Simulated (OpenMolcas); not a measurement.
**ROCCSD(T)/cc-pVDZ run of S2 (sulfur dimer)**

What is the energy change on altering one bond length of S2 (sulfur dimer) at ROCCSD(T)/cc-pVDZ? 

Program for the calculation: OpenMolcas 26.06.

**What is known from experiment.**

Reference works put the equilibrium bond length of gaseous S₂ at 1.889 Å [7] and, rounded, 1.89 Å [8]. The harmonic stretching constant is 725.68 cm⁻¹ for ³²S₂ [7], with 725.6 cm⁻¹ also tabulated [8]; both are harmonic constants, not observed fundamentals. For dissociation into two sulfur atoms, compilations give 102.6 kcal/mol at 298 K [4], a figure that recurs as the S–S bond energy [5], and a D₀ of 4.38 eV [6]. D₀ is counted from the lowest vibrational level to ground-state atoms. A well depth calculated without spin-orbit coupling should therefore exceed it by about 0.09 eV, half from zero-point energy and half from the spin-orbit splitting of the atoms. The compiled enthalpy of formation of the gas is 30.80 ± 0.2 kcal/mol at 0 K [1] and 31.02 kcal/mol at 298.15 K, the latter relative to rhombic sulfur [2]; a third table has 129.03 kJ/mol [3], which falls between them. These enthalpies involve the solid element as well as the molecule, so the dissociation energy is the more direct comparison for a molecular calculation.

The first ionisation energy is compiled as 9.36 eV [9] and 9.4 eV [8], while a photoelectron value of 9.38 eV is quoted from earlier work [10]. The compiled electron affinity is 1.66 eV [11]. Double ionisation was measured by electron-ion coincidence spectroscopy on an effusive vapour from heated HgS, with ion selection used to exclude mercury contamination [10]. Spectra taken at photon energies of 40.81 and 90 eV were very similar and place vertical double ionisation at 27.3 ± 0.8 eV, leading to the ¹Σg⁺ state formed by removing the two outermost πg electrons [10]. By comparison with calculations, the next two dication states were assigned as 1 ³Σu⁺, a weak shoulder with an energy of 28.8 ± 0.8 eV, and 1 ³Δu, a stronger peak near 30.0 ± 0.8 eV [10]. In the charge-separated channel, which yields S⁺ + S⁺, the most prominent feature lies at 30.9 ± 0.8 eV and was identified as 1 ³Πg [10]. The error ranges of neighbouring dication states overlap.

Sources

[1] a printed reference work, on enthalpies of formation of small gas molecules
[2] a printed reference work, on heats and free energies of formation of compounds
[3] a printed reference work, on thermochemical and exergy tables of inorganic chemicals
[4] a printed reference work, on bond dissociation energies of gaseous molecules
[5] a printed reference work, on lone pairs, electronegativity and diatomic bond energies
[6] a printed reference work, on spectroscopic constants of diatomic molecules
[7] a printed reference work, on spectroscopic constants of diatomic molecules
[8] a printed reference work, on atomic polarizabilities and spectroscopic constants of diatomic molecules
[9] a printed reference work, on ionic radii, ionisation potentials and electron affinities
[10] "An experimental and theoretical characterization of the electronic structure of doubly ionised disulfur" (2022, doi:10.1038/s41598-022-16327-8)
[11] a printed reference work, on molecular dipole moments, polarizabilities and electron affinities

This is context; the session makes no direct comparison.

## (1) Starting point

S2 has 2 atoms, charge 0, and is taken as a triplet. As SMILES, `S=S`. Geometry: the measured bond length.

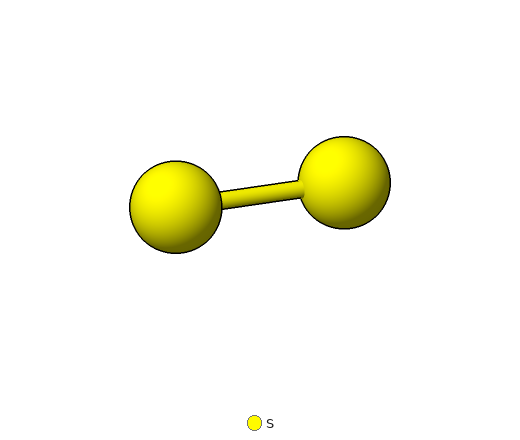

Viewed from a chosen angle; sulfur yellow.

## (2) The energy at ROCCSD(T)/cc-pVDZ

Input file job.input:

```
* S2 CCSD(T)
>>> EXPORT MOLCAS_PRINT=2

&GATEWAY
  BASLIB=$CurrDir
  COORD
  2
  bohr
  S      0.00000000     0.00000000     0.00000000
  S      0.00000000     0.00000000     3.57007059
  BASIS=cc-pVDZ
  GROUP=NoSym

&SEWARD

&SCF
  UHF
  SPIN=3
  PRORBITALS=1 1

&RASSCF
  FILEORB=$Project.UnaOrb
  SPIN=3
  NACTEL=2 0 0
  INACTIVE=15
  RAS2=2
  OUTORBITALS=Canonical
  ORBLISTING=Nothing

&MOTRA
  JOBIPH
  FROZEN=10

&CCSDT
  CCT
  TRIPLES=3
  ITERATIONS=50
  EXTRAPOLATION=5 4
```

The basis set cc-pVDZ is read from a file made from the Basis Set Exchange's data (not shown).

The run is started by

```
$ export MOLCAS_MEM=1860
$ pymolcas job.input > job.log
```

The program printed:

```text
--- Start Module: gateway ---
[...]
--- Stop Module: gateway /rc=_RC_ALL_IS_WELL_ ---
[...]
      Basis functions           36
[...]
       Convergence after  13 Iterations
[...]
::    Total SCF energy                               -795.0607544379
[...]
      Total spin, S                                     1.0105398851
[...]
      Number of active orbitals                  2
[...]
      Spin quantum number                      1.0
[...]
      Active orbitals                            2
[...]
      Number of CSFs                             1
[...]
      Number of root(s) required                 1
[...]
      Convergence after  7 iterations
[...]
      printout of CI-coefficients larger than  0.05 for root  1
      energy=    -795.049806
      conf/sym  11     Coeff  Weight
             1  uu   1.00000 1.00000
      Natural orbitals and occupation numbers for root  1
      sym 1:   1.000000   1.000000
      ************************************************************************************************************************
      *                                                    Final results                                                     *
[...]
::    RASSCF root number  1 Total energy:   -795.04980631
[...]
      Total electronic charge=   32.000000
      Total            charge=   -0.000000
[...]
      Dipole Moment (debye):
      Origin of the operator (angstrom)=    0.0000    0.0000    0.9446
                   X= -3.0520E-10               Y=  1.1967E-09               Z=  7.1789E-13           Total=  1.2350E-09
      Quadrupole Moment (debye*angstrom):
[...]
--- Start Module: motra ---
[...]
      *** WARNING: Default frozen orbitals is overwritten by user input.
      *** Default values:  10
[...]
--- Stop Module: motra /rc=_RC_ALL_IS_WELL_ ---
--- Start Module: ccsdt ---
[...]
      Convergence after                    10  Iterations
      Total energy (diff) :    -795.31972403       0.00000008
[...]
 METHOD                       : CCSD+T(CCSD)+<T3(1)WT1>+<T3(1)UT2> = CCSD(T)
[...]
       CCSD     =      -795.3197240321462
[...]
--- Stop Module: ccsdt /rc=_RC_ALL_IS_WELL_ ---
[...]
```

Wall time 2.9 s (1 thread of Arm Neoverse V1, shared host); peak memory 0.37 GiB.

## (3) The distorted shape at the same level

Input file job.input:

```
>>> EXPORT MOLCAS_PRINT=2

&gateway
 baslib = $CurrDir
 coord
 2
 bohr
 S      0.00000000     0.00000000     0.35696926
 S      0.00000000     0.00000000     3.57007059
 basis = cc-pVDZ
 group = NoSym

&seward

&scf
 uhf
 spin = 3
 prorbitals = 1 1

&rasscf
 fileorb = $Project.UnaOrb
 spin = 3
 nactel = 2 0 0
 inactive = 15
 ras2 = 2
 outorbitals = Canonical
 orblisting = Nothing

&motra
 jobiph
 frozen = 10

&ccsdt
 cct
 triples = 3
 iterations = 50
 extrapolation = 5 4
```

The basis set cc-pVDZ is read from a file made from the Basis Set Exchange's data (not shown).

The run is started by

```
$ export MOLCAS_MEM=1860
$ pymolcas job.input > job.log
```

The program printed:

```text
--- Start Module: gateway ---
[...]
--- Stop Module: gateway /rc=_RC_ALL_IS_WELL_ ---
[...]
      Basis functions           36
[...]
       Convergence after  12 Iterations
[...]
::    Total SCF energy                               -795.0273733551
[...]
      Total spin, S                                     1.0099836542
[...]
      Number of active orbitals                  2
[...]
      Spin quantum number                      1.0
[...]
      Active orbitals                            2
[...]
      Number of CSFs                             1
[...]
      Number of root(s) required                 1
[...]
      Convergence after  7 iterations
[...]
      printout of CI-coefficients larger than  0.05 for root  1
      energy=    -795.016686
      conf/sym  11     Coeff  Weight
             1  uu   1.00000 1.00000
      Natural orbitals and occupation numbers for root  1
      sym 1:   1.000000   1.000000
      ************************************************************************************************************************
      *                                                    Final results                                                     *
[...]
::    RASSCF root number  1 Total energy:   -795.01668603
[...]
      Total electronic charge=   32.000000
      Total            charge=   -0.000000
[...]
      Dipole Moment (debye):
      Origin of the operator (angstrom)=    0.0000    0.0000    1.0390
                   X=  9.0631E-09               Y= -4.5770E-09               Z=  7.6754E-13           Total=  1.0153E-08
      Quadrupole Moment (debye*angstrom):
[...]
--- Start Module: motra ---
[...]
      *** WARNING: Default frozen orbitals is overwritten by user input.
      *** Default values:  10
[...]
--- Stop Module: motra /rc=_RC_ALL_IS_WELL_ ---
--- Start Module: ccsdt ---
[...]
      Convergence after                    11  Iterations
      Total energy (diff) :    -795.27731303      -0.00000007
[...]
 METHOD                       : CCSD+T(CCSD)+<T3(1)WT1>+<T3(1)UT2> = CCSD(T)
[...]
       CCSD     =      -795.2773130277712
[...]
--- Stop Module: ccsdt /rc=_RC_ALL_IS_WELL_ ---
[...]
```

Run time: 2.9 s. Hardware: 1 thread of Arm Neoverse V1, shared host; peak memory 0.37 GiB.

## (4) Summary of results

Level: ROCCSD(T)/cc-pVDZ, 10 core orbitals frozen.

| quantity | value |
| --- | --- |
| first shape: total energy | -795.33003 Eh |
| first shape: (T) correction | -10.30 mEh |
| distorted shape: total energy | -795.28564 Eh |
| distorted shape: (T) correction | -8.33 mEh |
| energy change with the S1–S2 bond shortened from 1.889 to 1.700 Å | 1.208 eV |

With the S1–S2 bond shortened from 1.889 to 1.700 Å the energy rises by 1.21 eV (117 kJ/mol). The first shape isn't relaxed at this level, so the change isn't measured from a minimum.
